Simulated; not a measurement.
# BH (SMILES [BH]) at 6 levels

We compute a comparison of 6 runs (BLYP/3-21G, SVWN5/3-21G, PBE/def2-TZVP, RPA@PBE/3-21G, BCCD(T)/def2-TZVP, CCSDT/def2-TZVP) of BH. 

The results are computed with an electronic-structure code.

60 further runs of the same task are left out: 60 set aside as unsound or not needed.

**Experimental background.**

The sharpest test is rotational. For ¹¹BH in its ground state, X¹Σ⁺ (v=0), the J=1–0 transition lies at 708309.211 MHz with hyperfine structure removed, uncertain by 9 kHz [5]. It was measured by millimetre-wave spectroscopy with fluorescence detection, in a supersonic beam made by photodissociating diborane in argon [5]. The frequency is close to 2B₀, not B₀ itself.

The same work gives ground-state ¹¹B constants: a quadrupole coupling eq₀Q of −6.43 ± 0.05 MHz and a nuclear spin-rotation constant of 0.410 ± 0.005 MHz [5]. Both test a calculation to about 1%.

Constants for the excited A¹Π (v=0) state come from fitting six components to the optical R(0) line [5] and are much coarser. The ¹¹B quadrupole couplings are eq₀Q = 30 ± 6 MHz and eq₂Q = −27 ± 6 MHz [5], good only for a rough comparison, and the sign and size of eq₂Q depend on the convention used to define it. The nuclear spin–electron orbital constants are 108 ± 11 MHz for ¹¹B and 36 ± 5 MHz for ¹H [5].

Reference works give a bond length of 1.232 Å [4] or 1.233 Å [6], and a harmonic frequency ωₑ of 2366.9 cm⁻¹ [4]. The latter compares directly with a computed harmonic frequency, not with an observed fundamental.

The compiled thermochemistry is looser. The standard enthalpy of formation of the gas is given as 443 ± 8 kJ/mol [1]; an older figure is 449.61 kJ/mol at 298 K [2, 3], with 446.4 kJ/mol at 0 K [3]. The older 298 K figure falls within the uncertainty of the first, so these values cannot separate methods that differ by a few kJ/mol.

The compiled bond enthalpy at 298 K is 79 ± 1 kcal/mol [7], and the atomization energy is 79.1 kcal/mol [8]. Both are old and appear low, since later work gives about 82 kcal/mol.

Zero-point motion, absent from a static calculation, lowers the dissociation energy by roughly 3 kcal/mol and the rotational frequency by roughly 2%.

Sources

[1] a printed reference work, on thermochemical and electrochemical data tables
[2] a printed reference work, on thermochemical data of aluminium and boron compounds
[3] a printed reference work, on gas-phase heats of formation of small molecules
[4] a printed reference work, on ab initio calculations of small molecule properties
[5] "Vibrational branching ratios and hyperfine structure of $^{11}$BH and its suitability for laser cooling" (2014, arXiv:1404.6174)
[6] a printed reference work, on bond force constants and lengths of diatomic molecules
[7] a printed reference work, on ionic radii and diatomic bond strengths tables
[8] a printed reference work, on bond energies and atomization of binary compounds

This is context; the session makes no direct comparison.

## 1. The system as given

BH has 2 atoms, charge 0, and is taken as a singlet. As SMILES, `[BH]`. The H2–B1 distance was set to 3.081 Å, away from the relaxed value.

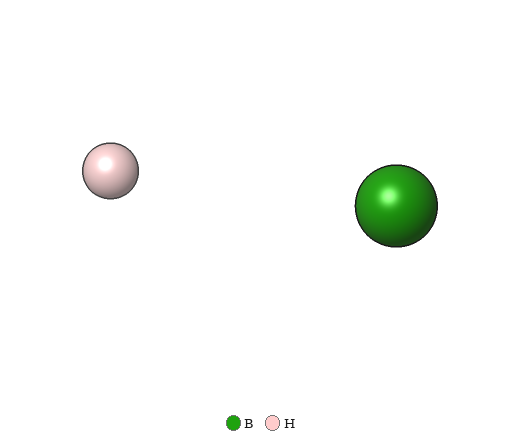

Viewed from a chosen angle; boron green, hydrogen pink.

## 2. A single-point energy at BLYP/3-21G (run 1)

Contents of job.yaml:

```yaml
crystal:
  periodic: [false, false, false]
  atoms:
    - {symbol: B, position_ang: [0.000000, 0.000000, -1.848600]}
    - {symbol: H, position_ang: [0.000000, 0.000000, 1.232400]}
basis:
  gaussian:
    orbitals: 3-21G.json
hamiltonian:
  xc: {name: BLYP}
accuracy: high
```

The basis set 3-21G is read from a file made from the Basis Set Exchange's data (not shown).

The run is started by

```console
$ dft run job.yaml --threads 1 --pin off --max-ram 2610MiB --events-out events.jsonl --progress --plain --runs-dir runs
```

Log:

```text
Warning: RAYON_NUM_THREADS=1 ignored (pool sized by the plan → 1); use --threads N
Functional definition: BLYP
  name "BLYP"
  parameter beta = 0.0042
  parameter a = 0.04918
  parameter b = 0.132
  parameter c = 0.2533
  parameter d = 0.349
  exchange = b88_x(beta = beta)
  correlation = lyp_c(a = a, b = b, c = c, d = d)
206 factors; integrals over basis functions are off by at most 1.4e-8 eV
mean field evaluation 1: about -675.0839 eV, gradient 2.0e1 eV
mean field evaluation 2: about -663.5666 eV, gradient 3.3e1 eV
mean field evaluation 4: about -675.0156 eV, gradient 2.0e1 eV
mean field evaluation 8: about -680.0323 eV, gradient 2.4e-3 eV
mean field evaluation 16: about -667.6206 eV, gradient 1.8e1 eV
mean field -680.03227380 eV, -24.9907251196 hartree, gradient 2.7e-8 eV, S^2 0.000000; 1 other end points of the search recorded, 0 dependent functions left out
reference -680.03230972 eV, -24.9907264397 hartree; 3, 3 occupied and 8, 8 virtual orbitals, 206 factors
Total energy: -680.03230972 eV, -24.9907264397 hartree
```

Run time: 0.28 s. Hardware: 1 thread of Arm Neoverse V1, shared host.

## 3. The energy at SVWN5/3-21G (run 2)

Contents of in.yaml:

```yaml
crystal:
  periodic: [false, false, false]
  atoms:
    - symbol: B
      position_ang: [0.000000, 0.000000, -1.848600]
    - symbol: H
      position_ang: [0.000000, 0.000000, 1.232400]
basis:
  gaussian:
    orbitals: 3-21G.json
hamiltonian:
  xc: {name: SVWN5}
accuracy: high
```

The basis set 3-21G is read from a file made from the Basis Set Exchange's data (not shown).

The run is started by

```console
$ dft run in.yaml --threads 1 --pin off --max-ram 2610MiB --events-out events.jsonl --progress --plain --runs-dir runs
```

Log:

```text
Warning: RAYON_NUM_THREADS=1 ignored (pool sized by the plan → 1); use --threads N
Functional definition: SVWN5
  name "SVWN5"
  exchange = slater_x
  correlation = vwn5_c
206 factors; integrals over basis functions are off by at most 1.4e-8 eV
mean field evaluation 1: about -667.4650 eV, gradient 1.9e1 eV
mean field evaluation 2: about -656.0512 eV, gradient 3.2e1 eV
mean field evaluation 4: about -668.7484 eV, gradient 1.7e1 eV
mean field evaluation 8: about -668.7459 eV, gradient 1.7e1 eV
mean field evaluation 16: about -671.6783 eV, gradient 1.7e-6 eV
mean field -671.67834406 eV, -24.6837238641 hartree, gradient 3.3e-8 eV, S^2 0.000000; 0 other end points of the search recorded, 0 dependent functions left out
reference -671.67834586 eV, -24.6837239303 hartree; 3, 3 occupied and 8, 8 virtual orbitals, 206 factors
Total energy: -671.67834586 eV, -24.6837239303 hartree
```

Wall time 0.2 s (1 thread of Arm Neoverse V1, shared host).

## 4. The energy at PBE/def2-TZVP (run 3)

Contents of molecule.yaml:

```yaml
crystal:
  periodic: [false, false, false]
  atoms:
    - symbol: B
      position_ang: [0.000000, 0.000000, -1.848600]
    - symbol: H
      position_ang: [0.000000, 0.000000, 1.232400]
basis:
  gaussian:
    orbitals: def2-TZVP
hamiltonian:
  xc: pbe
accuracy: high
```

The run is started by

```console
$ dft run molecule.yaml --threads 1 --pin off --max-ram 2610MiB --events-out events.jsonl --progress --plain --runs-dir runs
```

Log:

```text
Warning: RAYON_NUM_THREADS=1 ignored (pool sized by the plan → 1); use --threads N
Functional definition: PBE
  name "PBE"
  parameter kappa = 0.804
  parameter beta = 0.06672455060314922
  exchange = pbe_x(kappa = kappa, mu = beta*pi^2/3)
  correlation = pbe_c(beta = beta)
446 factors; integrals over basis functions are off by at most 3.8e-9 eV
mean field evaluation 1: about -678.6670 eV, gradient 2.0e1 eV
mean field evaluation 2: about -665.8204 eV, gradient 3.5e1 eV
mean field evaluation 4: about -680.5160 eV, gradient 1.6e1 eV
mean field evaluation 8: about -680.5463 eV, gradient 1.5e1 eV
mean field evaluation 16: about -683.0744 eV, gradient 1.6e-6 eV
mean field evaluation 32: about -676.7306 eV, gradient 1.2e-1 eV
mean field -683.07436722 eV, -25.1025199910 hartree, gradient 2.3e-8 eV, S^2 0.000000; 4 other end points of the search recorded, 0 dependent functions left out
reference -683.07436999 eV, -25.1025200927 hartree; 3, 3 occupied and 34, 34 virtual orbitals, 446 factors
Total energy: -683.07436999 eV, -25.1025200927 hartree
```

It took 0.91 s on 1 thread of Arm Neoverse V1, shared host.

Runs 4 to 5 aren't shown in full; the table further down has their settings and results.

## 5. The energy at CCSDT/def2-TZVP (run 6)

Contents of input.yaml:

```yaml
crystal:
  periodic: [false, false, false]
  atoms:
    - {symbol: B, position_ang: [0.000000, 0.000000, -1.848600]}
    - {symbol: H, position_ang: [0.000000, 0.000000, 1.232400]}
basis:
  gaussian:
    orbitals: def2-TZVP
correlation:
  method: ccsdt
  frozen_orbitals: {B: 1, H: 0}
accuracy: high
scf:
  omitted_lower_state_checks: [cluster_reference, increment]
```

The run is started by

```console
$ dft run input.yaml --threads 1 --pin off --max-ram 2610MiB --events-out events.jsonl --progress --plain --runs-dir runs
```

Log:

```text
Warning: RAYON_NUM_THREADS=1 ignored (pool sized by the plan → 1); use --threads N
[... 12 lines left out ...]
1 core orbitals not correlated: weight in the atoms' cores, before any rotation towards them, 1.000 or more for the frozen orbitals, at most 0.000 for the correlated occupied ones
[... 33 lines left out ...]
WARN: these amplitudes may be one of several solutions (largest doubles amplitude 0.65, level shift 2.19 eV)
Total energy: -683.15333821 eV, -25.1054221211 hartree
Checks for a lower state left out: cluster_reference, increment
```

Run time: 1 s. Hardware: 1 thread of Arm Neoverse V1, shared host.

## 6. All runs side by side

| run | level | frozen core orbitals | energy (Eh) | wall time |
| --- | --- | --- | --- | --- |
| 1 | BLYP/3-21G | – | -24.990726 | 0.28 s |
| 2 | SVWN5/3-21G | – | -24.683724 | 0.2 s |
| 3 | PBE/def2-TZVP | – | -25.102520 | 0.91 s |
| 4 | RPA@PBE/3-21G | 1 | -24.966694 | 0.42 s |
| 5 | BCCD(T)/def2-TZVP | 1 | -25.105594 | 0.4 s |
| 6 | CCSDT/def2-TZVP | 1 | -25.105422 | 1 s |

## 7. What came out

```
                                         quantity         value
                              run 6: total energy  -25.10542 Eh
run 6: correlation energy (1 core orbital frozen)    -158.3 mEh
                             run 6: T1 diagnostic         0.138
```

What this shows: Totals of different functionals can't be ranked against each other. In runs 4, 5, 6 the log says that unrestricted orbitals would lower the reference, so the values rest on an unstable closed-shell determinant (other closed-shell runs at this shape may share the fault). All runs together took 3.2 s, the longest 1 s.
